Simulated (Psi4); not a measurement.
# CAM-B3LYP/def2-SVP (sweep point 1) run of SF2 (sulfur difluoride)

Aim: the vertical singlet–triplet gap of SF2 (sulfur difluoride) at CAM-B3LYP/def2-SVP (sweep point 1), from 2 runs. The job is set up through a Python script.

The results are computed with Psi4 1.11.

**What is known from experiment.**

Sulfur difluoride (SF$_2$), free molecule

Sulfur difluoride is a bent triatomic molecule with a singlet ground state, $\tilde{X}\,^1A_1$ [5]. The data below refer to the gas, except for one set of vibrational frequencies measured in a matrix.

Microwave spectroscopy gives an S–F bond length of $1.5921$ Å and an F–S–F angle of $98.20^\circ$, as compiled in a reference work [2]. A second compilation lists $158.8$ pm and $98^\circ$ [1]. The two lengths differ by about $0.4$ pm, while the angles agree to the nearest degree.

The electric dipole moment is tabulated as $3.50 \times 10^{-30}$ C m [3] and as $1.05$ D [4], which are the same value to the precision quoted.

For the vibrational fundamentals of the ground state, a compilation of gas-phase spectroscopy gives $840$ cm$^{-1}$ for the symmetric stretch $\nu_1$, $357$ cm$^{-1}$ for the bend $\nu_2$ and $809$ cm$^{-1}$ for the antisymmetric stretch $\nu_3$ [7]. Later high-resolution work on the gas places $\nu_3$ a few wavenumbers higher. Compiled values for the matrix-isolated molecule are $825.4$, $357.5$ and $799.2$ cm$^{-1}$ in the same order [6]. The matrix values of the two stretches are thus lower by about $15$ and $10$ cm$^{-1}$, whereas the bend is almost unchanged. Anharmonicity puts the observed stretching fundamentals below the corresponding harmonic frequencies, by roughly $10$ cm$^{-1}$.

Three $5p$ Rydberg states have been observed by mass-selective (3+1) resonance-enhanced multiphoton ionization of $^{32}$SF$_2$, made by a pulsed discharge through SF$_6$ and argon in a molecular beam [5]. Their 0–0 band origins, given as three-photon energies above the vibrationless level of the ground state, are $71837$ cm$^{-1}$ for $\tilde{K}(5p_1)$, $72134$ cm$^{-1}$ for $\tilde{L}(5p_2)$ and $72336$ cm$^{-1}$ for $\tilde{M}(5p_3)$ [5]. These are energies between vibrational levels, and neither vertical excitation energies nor maxima of one-photon absorption. The symmetric S–F stretch, read from the band intervals of each progression, is $915$ cm$^{-1}$ in $\tilde{K}$, $912$ cm$^{-1}$ in $\tilde{L}$ and $926$ cm$^{-1}$ in $\tilde{M}$ [5]. These three frequencies describe the excited states and are to be compared with calculations on those states, not on the ground state.

Sources

[1] a printed reference work, on bonding and geometry of period 3 fluorides
[2] a printed reference work, on gas-phase molecular structures of inorganic molecules
[3] a printed reference work, on dipole and quadrupole moments of gas molecules
[4] a printed reference work, on electric dipole moments of small molecules
[5] "Observation of the 5p Rydberg states of sulfur difluoride radical by resonance-enhanced multiphoton ionization spectroscopy" (2008, arXiv:0808.1200)
[6] a printed reference work, on vibrational frequencies of triatomic metal halide molecules
[7] a printed reference work, on vibrational frequencies of triatomic metal halides

The runs below aren't set against these values.

### 1 Starting point

The species is SF2 (3 atoms), meant as a singlet with charge 0. SMILES: `FSF`. The coordinates come from a GFN2-xTB relaxation.

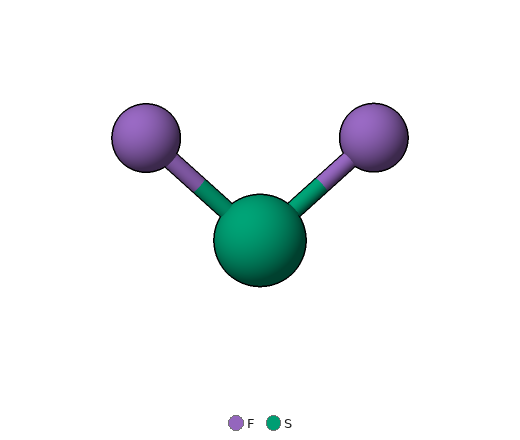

The structure, seen from a chosen angle (fluorine purple, sulfur teal).

### 2 A single-point energy at CAM-B3LYP/def2-SVP (sweep point 1)

Input file job.py:

```python
import psi4

psi4.set_memory(1600000000)
psi4.set_num_threads(1)
psi4.set_output_file('f2s.out', False)

molecule = psi4.geometry("""
F      0.454740     1.131520     0.375070
S     -0.626960     0.131720    -0.328340
F      0.172220    -1.263230    -0.046730
symmetry c1
""")

psi4.set_options({
    'basis': 'def2-SVP',
    'reference': 'rks',
    'puream': True,
    'scf_type': 'pk',
    'dft_radial_points': 99,
    'dft_spherical_points': 590,
})

E = psi4.energy("CAM-B3LYP")
print('E =', round(E, 9))
for k, v in sorted(psi4.core.scalar_variables().items()):
    print(f'{k:45s} {v:18.10f}')
```

Run with:

```sh
$ python job.py
```

f2s.out:

```text
[...]
  Running in c1 symmetry.
[...]
  Nuclear repulsion =  110.880898127985262
[...]
  Multiplicity = 1
[...]
  Nalpha       = 17
  Nbeta        = 17
[...]
    Number of basis functions: 46
[...]
   @RKS iter   1:  -597.43527020871238   -2.82939e-01   8.39962e-03 ADIIS/DIIS
[...]
   @RKS iter   8:  -597.48606078973626   -7.89896e-10   7.39504e-07 DIIS
[...]
    Orbital Energies [Eh]
    ---------------------
    Doubly Occupied:
       1A    -89.059655     2A    -24.791956     3A    -24.791872
       4A     -8.144610     5A     -6.118731     6A     -6.114127
       7A     -6.098328     8A     -1.308531     9A     -1.265243
      10A     -0.809602    11A     -0.616454    12A     -0.581737
      13A     -0.563643    14A     -0.515015    15A     -0.499243
      16A     -0.489328    17A     -0.320535
[...]
  @RKS Final Energy:  -597.48606078973626
   => Energetics <=
    Nuclear Repulsion Energy =            110.8808981279852617
    One-Electron Energy =               -1048.2243403126519752
    Two-Electron Energy =                 375.0915898009596958
    DFT Exchange-Correlation Energy =     -35.2342084060291896
    Empirical Dispersion Energy =           0.0000000000000000
    VV10 Nonlocal Energy =                  0.0000000000000000
    Total Energy =                       -597.4860607897362570
[...]
 Multipole Moments:
 ------------------------------------------------------------------------------------
     Multipole            Electronic (a.u.)      Nuclear  (a.u.)        Total (a.u.)
 ------------------------------------------------------------------------------------
 L = 1.  Multiply by 2.5417464519 to convert [e a0] to [Debye]
 Dipole X            :          0.2855331           -0.9302913           -0.6447582
 Dipole Y            :         -0.0536368            0.1739936            0.1203568
 Dipole Z            :          0.0000000           -0.0000000            0.0000000
 Magnitude           :                                                    0.6558955
[...]
```

The script printed:

```text
E = -597.48606079
CURRENT ENERGY                                   -597.4860607897
CURRENT REFERENCE ENERGY                         -597.4860607897
DD SOLVATION ENERGY                                 0.0000000000
DFT FUNCTIONAL TOTAL ENERGY                      -597.4860607897
DFT TOTAL ENERGY                                 -597.4860607897
DFT VV10 ENERGY                                     0.0000000000
DFT XC ENERGY                                     -35.2342084060
GRID ELECTRONS ALPHA                               17.0000002028
GRID ELECTRONS BETA                                17.0000002028
GRID ELECTRONS TOTAL                               34.0000004057
NUCLEAR REPULSION ENERGY                          110.8808981280
ONE-ELECTRON ENERGY                             -1048.2243403127
PCM POLARIZATION ENERGY                             0.0000000000
PE ENERGY                                           0.0000000000
SCF ITERATION ENERGY                             -597.4860607897
SCF ITERATIONS                                      8.0000000000
SCF TOTAL ENERGY                                 -597.4860607897
TWO-ELECTRON ENERGY                               375.0915898010
XC GRID RADIAL POINTS                              99.0000000000
XC GRID SPHERICAL POINTS                          590.0000000000
XC GRID TOTAL POINTS                           165338.0000000000
```

It took 3 s on 1 thread of Intel Xeon 6975P-C (Granite Rapids), shared host; peak memory 0.41 GiB.

### 3 The triplet at the same level

Input file calc.py:

```python
import psi4

psi4.set_memory('1600 MB')
psi4.set_num_threads(1)
psi4.set_output_file('output.dat', False)

molecule = psi4.geometry("""
0 3
F      0.454740     1.131520     0.375070
S     -0.626960     0.131720    -0.328340
F      0.172220    -1.263230    -0.046730
symmetry c1
""")

psi4.set_options({
    'basis': 'def2-SVP',
    'reference': 'uks',
    'puream': True,
    'scf_type': 'pk',
    'dft_radial_points': 99,
    'dft_spherical_points': 590,
    'maxiter': 150,
})

result, w = psi4.energy("CAM-B3LYP", return_wfn=True)
print(f'total energy {result:.8f} hartree = {result * 27.211386:.5f} eV')
```

Run with:

```sh
$ python calc.py
```

output.dat:

```text
[...]
  Running in c1 symmetry.
[...]
  Nuclear repulsion =  110.880898127985262
[...]
  Multiplicity = 3
[...]
  Nalpha       = 18
  Nbeta        = 16
[...]
    Number of basis functions: 46
[...]
   @UKS iter   1:  -597.32780851853852   -1.75478e-01   9.00354e-03 DIIS/ADIIS
[...]
   @UKS iter   9:  -597.38901701717782   -3.68576e-08   5.71876e-07 DIIS
[...]
   @S^2 Observed:                2.005290115E+00
[...]
    Orbital Energies [Eh]
    ---------------------
    Alpha Occupied:
       1A    -89.076265     2A    -24.785873     3A    -24.785734
       4A     -8.157904     5A     -6.127595     6A     -6.125315
       7A     -6.124609     8A     -1.314281     9A     -1.268928
      10A     -0.837918    11A     -0.632126    12A     -0.587480
      13A     -0.585812    14A     -0.526178    15A     -0.508270
      16A     -0.496715    17A     -0.368950    18A     -0.222332
    Alpha Virtual:
      19A      0.007798    20A      0.335907    21A      0.601903
      22A      0.604781    23A      0.615203    24A      0.633150
      25A      0.677951    26A      0.698175    27A      0.784313
[...]
  @UKS Final Energy:  -597.38901701717782
   => Energetics <=
    Nuclear Repulsion Energy =            110.8808981279852617
    One-Electron Energy =               -1048.1028932909878222
    Two-Electron Energy =                 375.0819479833577930
    DFT Exchange-Correlation Energy =     -35.2489698375330676
    Empirical Dispersion Energy =           0.0000000000000000
    VV10 Nonlocal Energy =                  0.0000000000000000
    Total Energy =                       -597.3890170171779346
[...]
 Multipole Moments:
 ------------------------------------------------------------------------------------
     Multipole            Electronic (a.u.)      Nuclear  (a.u.)        Total (a.u.)
 ------------------------------------------------------------------------------------
 L = 1.  Multiply by 2.5417464519 to convert [e a0] to [Debye]
 Dipole X            :          0.4485935           -0.9302913           -0.4816978
 Dipole Y            :         -0.0842246            0.1739936            0.0897690
 Dipole Z            :          0.0000000           -0.0000000            0.0000000
 Magnitude           :                                                    0.4899910
[...]
```

Standard output:

```text
total energy -597.38901702 hartree = -16255.78313 eV
```

Run time: 4.2 s. Hardware: 1 thread of Intel Xeon 6975P-C (Granite Rapids), shared host; peak memory 0.41 GiB.

### 4 Outcome

Level: CAM-B3LYP/def2-SVP (sweep point 1).

| quantity | value |
| --- | --- |
| singlet: total energy | -597.48606 Eh |
| singlet: dipole moment | 1.67 D |
| singlet: HOMO energy | -8.72 eV |
| singlet: LUMO energy | -0.43 eV |
| singlet: HOMO–LUMO gap | 8.29 eV |
| triplet: total energy | -597.38902 Eh |
| triplet: dipole moment | 1.25 D |
| triplet: HOMO energy (highest over α and β) | -6.05 eV |
| triplet: LUMO energy (lowest over α and β) | -3.09 eV |
| triplet: ⟨S²⟩ | 2.005 |
| vertical energy of the triplet above the singlet | 2.641 eV |

In words: At this shape the triplet lies 2.64 eV (255 kJ/mol) above the singlet.
